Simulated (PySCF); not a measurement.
**UCCSD(T)/STO-3G run of HO2 (hydroperoxy)**

What is the vertical ionisation energy of HO2 (hydroperoxy) at UCCSD(T)/STO-3G? The job is set up through a Python script.

The results are computed with PySCF 2.14.0.

**What is known from experiment.**

Laser magnetic resonance on the gaseous radical gives the rotational constants. An early determination, taken from a reference work, has A = 20.358 ± 0.003 cm⁻¹, B = 1.1179 ± 0.0008 cm⁻¹ and C = 1.0567 ± 0.0005 cm⁻¹ [3].

Matrix-isolation spectroscopy gives the vibrational fundamentals. A reference work lists the O–H stretch at 3414 cm⁻¹, the bend at 1389 cm⁻¹ and the O–O stretch at 1101 cm⁻¹ [8]. Infrared spectra of carbon-doped solid argon at 10 K, irradiated with vacuum-ultraviolet light, show a band at 1388.5 cm⁻¹ that is assigned to HOO and labelled ν₁ [7]. Its position is that of the bend, usually numbered ν₂. The O–H stretch needs the most care in a comparison: a harmonic calculation on the free molecule should lie higher by roughly 250 cm⁻¹, mostly through anharmonicity, with a matrix shift of some 20 cm⁻¹ included.

Electron spectroscopy of the gas gives a vertical ionisation energy of 11.5 eV for the outermost valence shell [1]. Another reference work gives a first ionisation energy of 11.35 ± 0.01 eV [2]. The lower figure is what would be expected of an adiabatic threshold, so the two need not conflict.

Thermochemical compilations give the enthalpy of formation of the gas from the elements. One evaluation has 15.2 kJ/mol at 0 K and 12.3 kJ/mol at 298 K [4]. An older 298 K value of 13.8 ± 3.3 kJ/mol [6] agrees with the latter within its uncertainty, whereas another old value, 22.2 ± 8 kJ/mol [5], is too high. Zero-point motion raises the 0 K enthalpy by roughly 15 kJ/mol over a purely electronic reaction energy, because the radical holds more zero-point energy than the H₂ and O₂ from which it is formed.

Sources

[1] a printed reference work, on molecular photoionization in astrophysics and aeronomy
[2] a printed reference work, on ionisation energies of gas-phase atoms and small molecules
[3] a printed reference work, on laser magnetic resonance spectra of gaseous free radicals
[4] a printed reference work, on gas-phase enthalpies of formation of atmospheric species
[5] a printed reference work, on heats of formation of free radicals
[6] a printed reference work, on standard thermodynamic properties of minerals and gases
[7] "Laboratory experiments on the low temperature formation of carbonaceous grains in the ISM" (2017, arXiv:1710.08445)
[8] a printed reference work, on vibrational frequencies of small inorganic molecules

The runs below aren't set against these values.

## 1. The molecule

HO2: 3 atoms, total charge 0, spin state doublet. As SMILES, `[O]O`. Geometry: relaxed at GFN2-xTB.

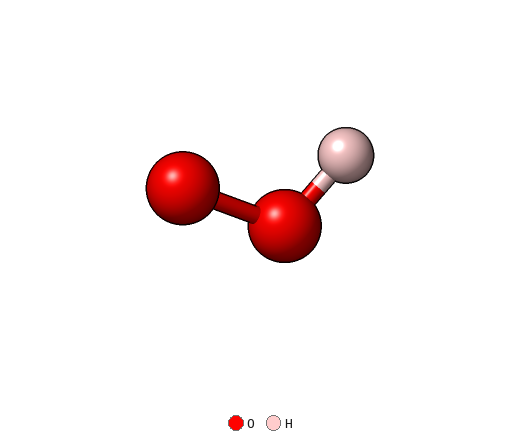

Viewed from a chosen angle; oxygen red, hydrogen pink.

## 2. A single-point energy at UCCSD(T)/STO-3G

calc.py reads:

```python
# hydroperoxy
from pyscf import gto, cc

mol = gto.Mole()
mol.atom = 'O -0.366460 0.947510 -0.094170; O -0.239810 -0.346560 -0.168450; H 0.606270 -0.600950 0.262620'
mol.basis = 'sto-3g'
mol.max_memory = 1860
mol.spin = 1
mol.verbose = 4
mol.charge = 0
mol.build()

myscf = mol.UHF()
myscf.conv_tol = 1e-10
myscf.kernel()
if not myscf.converged:
    myscf = myscf.newton().run(myscf.mo_coeff, myscf.mo_occ)

mycc = cc.CCSD(myscf, frozen=2)
mycc.kernel()
e_t = mycc.ccsd_t()
e_final = mycc.e_tot + e_t
print('E(%s) = %.9f' % ('CCSD(T)', e_final))
```

Started as:

```sh
$ OMP_NUM_THREADS=1 python calc.py
```

Standard output:

```text
PySCF version 2.14.0

[INPUT] num. atoms = 3
[INPUT] num. electrons = 17
[INPUT] charge = 0
[INPUT] spin (= nelec alpha-beta = 2S) = 1
[INPUT] symmetry False subgroup None
[INPUT] Mole.unit = angstrom
[INPUT] Symbol           X                Y                Z      unit          X                Y                Z       unit  Magmom
[INPUT]  1 O     -0.366460000000   0.947510000000  -0.094170000000 AA   -0.692509035608   1.790534400287  -0.177955509150 Bohr   0.0
[INPUT]  2 O     -0.239810000000  -0.346560000000  -0.168450000000 AA   -0.453175221932  -0.654903485729  -0.318324365683 Bohr   0.0
[INPUT]  3 H      0.606270000000  -0.600950000000   0.262620000000 AA    1.145684257540  -1.135630914557   0.496279874833 Bohr   0.0

nuclear repulsion = 32.5829639831539
number of shells = 7
number of NR pGTOs = 33
number of NR cGTOs = 11
basis = sto-3g
ecp = {}

******** <class 'pyscf.scf.uhf.UHF'> ********
method = UHF
initial guess = minao
damping factor = 0
level_shift factor = 0
DIIS = <class 'pyscf.scf.diis.CDIIS'>
diis_start_cycle = 1
diis_space = 8
diis_damp = 0
SCF conv_tol = 1e-10
SCF conv_tol_grad = None
SCF max_cycles = 50
direct_scf = True
direct_scf_tol = 1e-13
number electrons alpha = 9  beta = 8
Set gradient conv threshold to 1e-05
init E= -148.112246170499
[... the frontier-level lines of each cycle are left out ...]

cycle= 1 E= -148.119974109694  delta_E= -0.00773  |g|= 0.237  |ddm|=  1.7
cycle= 2 E= -148.172170849832  delta_E= -0.0522  |g|= 0.113  |ddm|= 0.421
cycle= 3 E= -148.182209313755  delta_E= -0.01  |g|= 0.0498  |ddm|= 0.12
cycle= 4 E= -148.188647517599  delta_E= -0.00644  |g|= 0.0314  |ddm|= 0.124
cycle= 5 E= -148.192092654132  delta_E= -0.00345  |g|= 0.0059  |ddm|= 0.167
cycle= 6 E= -148.192125488378  delta_E= -3.28e-05  |g|= 0.00335  |ddm|= 0.012
cycle= 7 E= -148.192151547252  delta_E= -2.61e-05  |g|= 0.00208  |ddm|= 0.0187
cycle= 8 E= -148.192155552952  delta_E= -4.01e-06  |g|= 0.0017  |ddm|= 0.0129
cycle= 9 E= -148.192160333222  delta_E= -4.78e-06  |g|= 0.000521  |ddm|= 0.00789
cycle= 10 E= -148.192160818231  delta_E= -4.85e-07  |g|= 8.45e-05  |ddm|= 0.00213
cycle= 11 E= -148.192160831814  delta_E= -1.36e-08  |g|= 1.2e-05  |ddm|= 0.000319
cycle= 12 E= -148.192160832168  delta_E= -3.54e-10  |g|= 3.45e-06  |ddm|= 5.53e-05
cycle= 13 E= -148.192160832196  delta_E= -2.79e-11  |g|= 7.35e-07  |ddm|= 1.59e-05
Extra cycle  E= -148.192160832197  delta_E= -8.53e-13  |g|= 4.05e-07  |ddm|= 1.42e-06
converged SCF energy = -148.192160832197  <S^2> = 0.75320969  2S+1 = 2.0032071

******** <class 'pyscf.cc.uccsd.UCCSD'> ********
CC2 = 0
CCSD nocc = (np.int64(7), np.int64(6)), nmo = (9, 9)
frozen orbitals 2
max_cycle = 50
direct = 0
conv_tol = 1e-07
conv_tol_normt = 1e-06
diis_space = 6
diis_start_cycle = 0
diis_start_energy_diff = 1e+09
Init t2, MP2 energy = -0.0583089095585647
Init E_corr(UCCSD) = -0.0583089095587182
cycle = 1  E_corr(UCCSD) = -0.0708657827697544  dE = -0.0125568732  norm(t1,t2) = 0.0604796
cycle = 2  E_corr(UCCSD) = -0.0759228338168842  dE = -0.00505705105  norm(t1,t2) = 0.0329134
cycle = 3  E_corr(UCCSD) = -0.0816840315615776  dE = -0.00576119774  norm(t1,t2) = 0.0213562
cycle = 4  E_corr(UCCSD) = -0.0815885515556407  dE = 9.54800059e-05  norm(t1,t2) = 0.00612301
cycle = 5  E_corr(UCCSD) = -0.0816679913310395  dE = -7.94397754e-05  norm(t1,t2) = 0.00138825
cycle = 6  E_corr(UCCSD) = -0.0816985405050673  dE = -3.0549174e-05  norm(t1,t2) = 0.00054448
cycle = 7  E_corr(UCCSD) = -0.0816762183715394  dE = 2.23221335e-05  norm(t1,t2) = 0.000177114
cycle = 8  E_corr(UCCSD) = -0.0816817440645342  dE = -5.52569299e-06  norm(t1,t2) = 7.51929e-05
cycle = 9  E_corr(UCCSD) = -0.0816835977790413  dE = -1.85371451e-06  norm(t1,t2) = 3.96862e-05
cycle = 10  E_corr(UCCSD) = -0.0816832659979453  dE = 3.31781096e-07  norm(t1,t2) = 1.33214e-05
cycle = 11  E_corr(UCCSD) = -0.0816825636009495  dE = 7.02396996e-07  norm(t1,t2) = 5.53632e-06
cycle = 12  E_corr(UCCSD) = -0.0816825676277157  dE = -4.02676623e-09  norm(t1,t2) = 2.06927e-06
cycle = 13  E_corr(UCCSD) = -0.0816825899010654  dE = -2.22733497e-08  norm(t1,t2) = 1.03078e-06
cycle = 14  E_corr(UCCSD) = -0.0816825984203099  dE = -8.51924452e-09  norm(t1,t2) = 5.02518e-07
UCCSD converged
E(UCCSD) = -148.2738434306172  E_corr = -0.08168259842030995
UCCSD(T) correction = -0.00116714514774299
E(CCSD(T)) = -148.275010576
```

Run time: 0.64 s. Hardware: 1 thread of Arm Neoverse V2, shared host; peak memory 0.12 GiB.

## 3. The singlet cation at the same level

calc.py reads:

```python
from pyscf import gto, scf, cc

mol = gto.M(
    atom='O -0.366460 0.947510 -0.094170; O -0.239810 -0.346560 -0.168450; H 0.606270 -0.600950 0.262620',
    spin=0,
    max_memory=1860,
    basis='sto-3g',
    charge=1,
    verbose=3,
)

mf = scf.RHF(mol)
mf.conv_tol = 1e-10
mf.kernel()
if not mf.converged:
    mf = mf.newton().run(mf.mo_coeff, mf.mo_occ)

mycc = cc.CCSD(mf, frozen=2)
mycc.kernel()
e_t = mycc.ccsd_t()
e_tot = mycc.e_tot + e_t
print('E = %.10f Eh' % e_tot)
```

Started as:

```sh
$ OMP_NUM_THREADS=1 python calc.py
```

Standard output:

```text
converged SCF energy = -147.811786222582
E(CCSD) = -147.9861138710714  E_corr = -0.1743276484889693
CCSD(T) correction = -0.00879493717342283
E = -147.9949088082 Eh
```

Wall time 0.54 s (1 thread of Arm Neoverse V2, shared host); peak memory 0.1 GiB.

## 4. What came out

Level: UCCSD(T)/STO-3G, 2 core orbitals frozen.

| quantity | value |
| --- | --- |
| doublet HO2: total energy | -148.27501 Eh |
| doublet HO2: dipole moment (Hartree–Fock density) | 1.57 D |
| doublet HO2: HOMO energy (Hartree–Fock orbitals) (highest over α and β) | -9.58 eV |
| doublet HO2: LUMO energy (Hartree–Fock orbitals) (lowest over α and β) | 9.09 eV |
| doublet HO2: correlation energy (2 core orbitals frozen) | -82.8 mEh |
| doublet HO2: (T) correction | -1.17 mEh |
| doublet HO2: ⟨S²⟩ of the reference determinant | 0.753 |
| doublet HO2: T1 diagnostic | 0.027 |
| singlet cation: total energy | -147.99491 Eh |
| singlet cation: HOMO energy (Hartree–Fock orbitals) | -24.26 eV |
| singlet cation: LUMO energy (Hartree–Fock orbitals) | -9.04 eV |
| singlet cation: HOMO–LUMO gap (Hartree–Fock orbitals) | 15.22 eV |
| singlet cation: correlation energy (2 core orbitals frozen) | -183.1 mEh |
| singlet cation: (T) correction | -8.79 mEh |
| singlet cation: T1 diagnostic | 0.047 |
| vertical ionisation energy (to the singlet cation) | 7.622 eV |

What this shows: Removing an electron at fixed nuclei costs 7.62 eV (176 kcal/mol). Only the singlet of the ionised species was computed; a triplet could lie lower. In a minimal basis such a difference can be off by several eV, whatever the method. The triples (doublet HO2) make up 1.4 % of the correlation energy. The T1 diagnostic (singlet cation) of 0.047 is above the customary mark for such species, so a single reference may not serve. Mulliken charges (singlet cation) of the mean-field density run from +0.12 on O2 to +0.45 on O1.
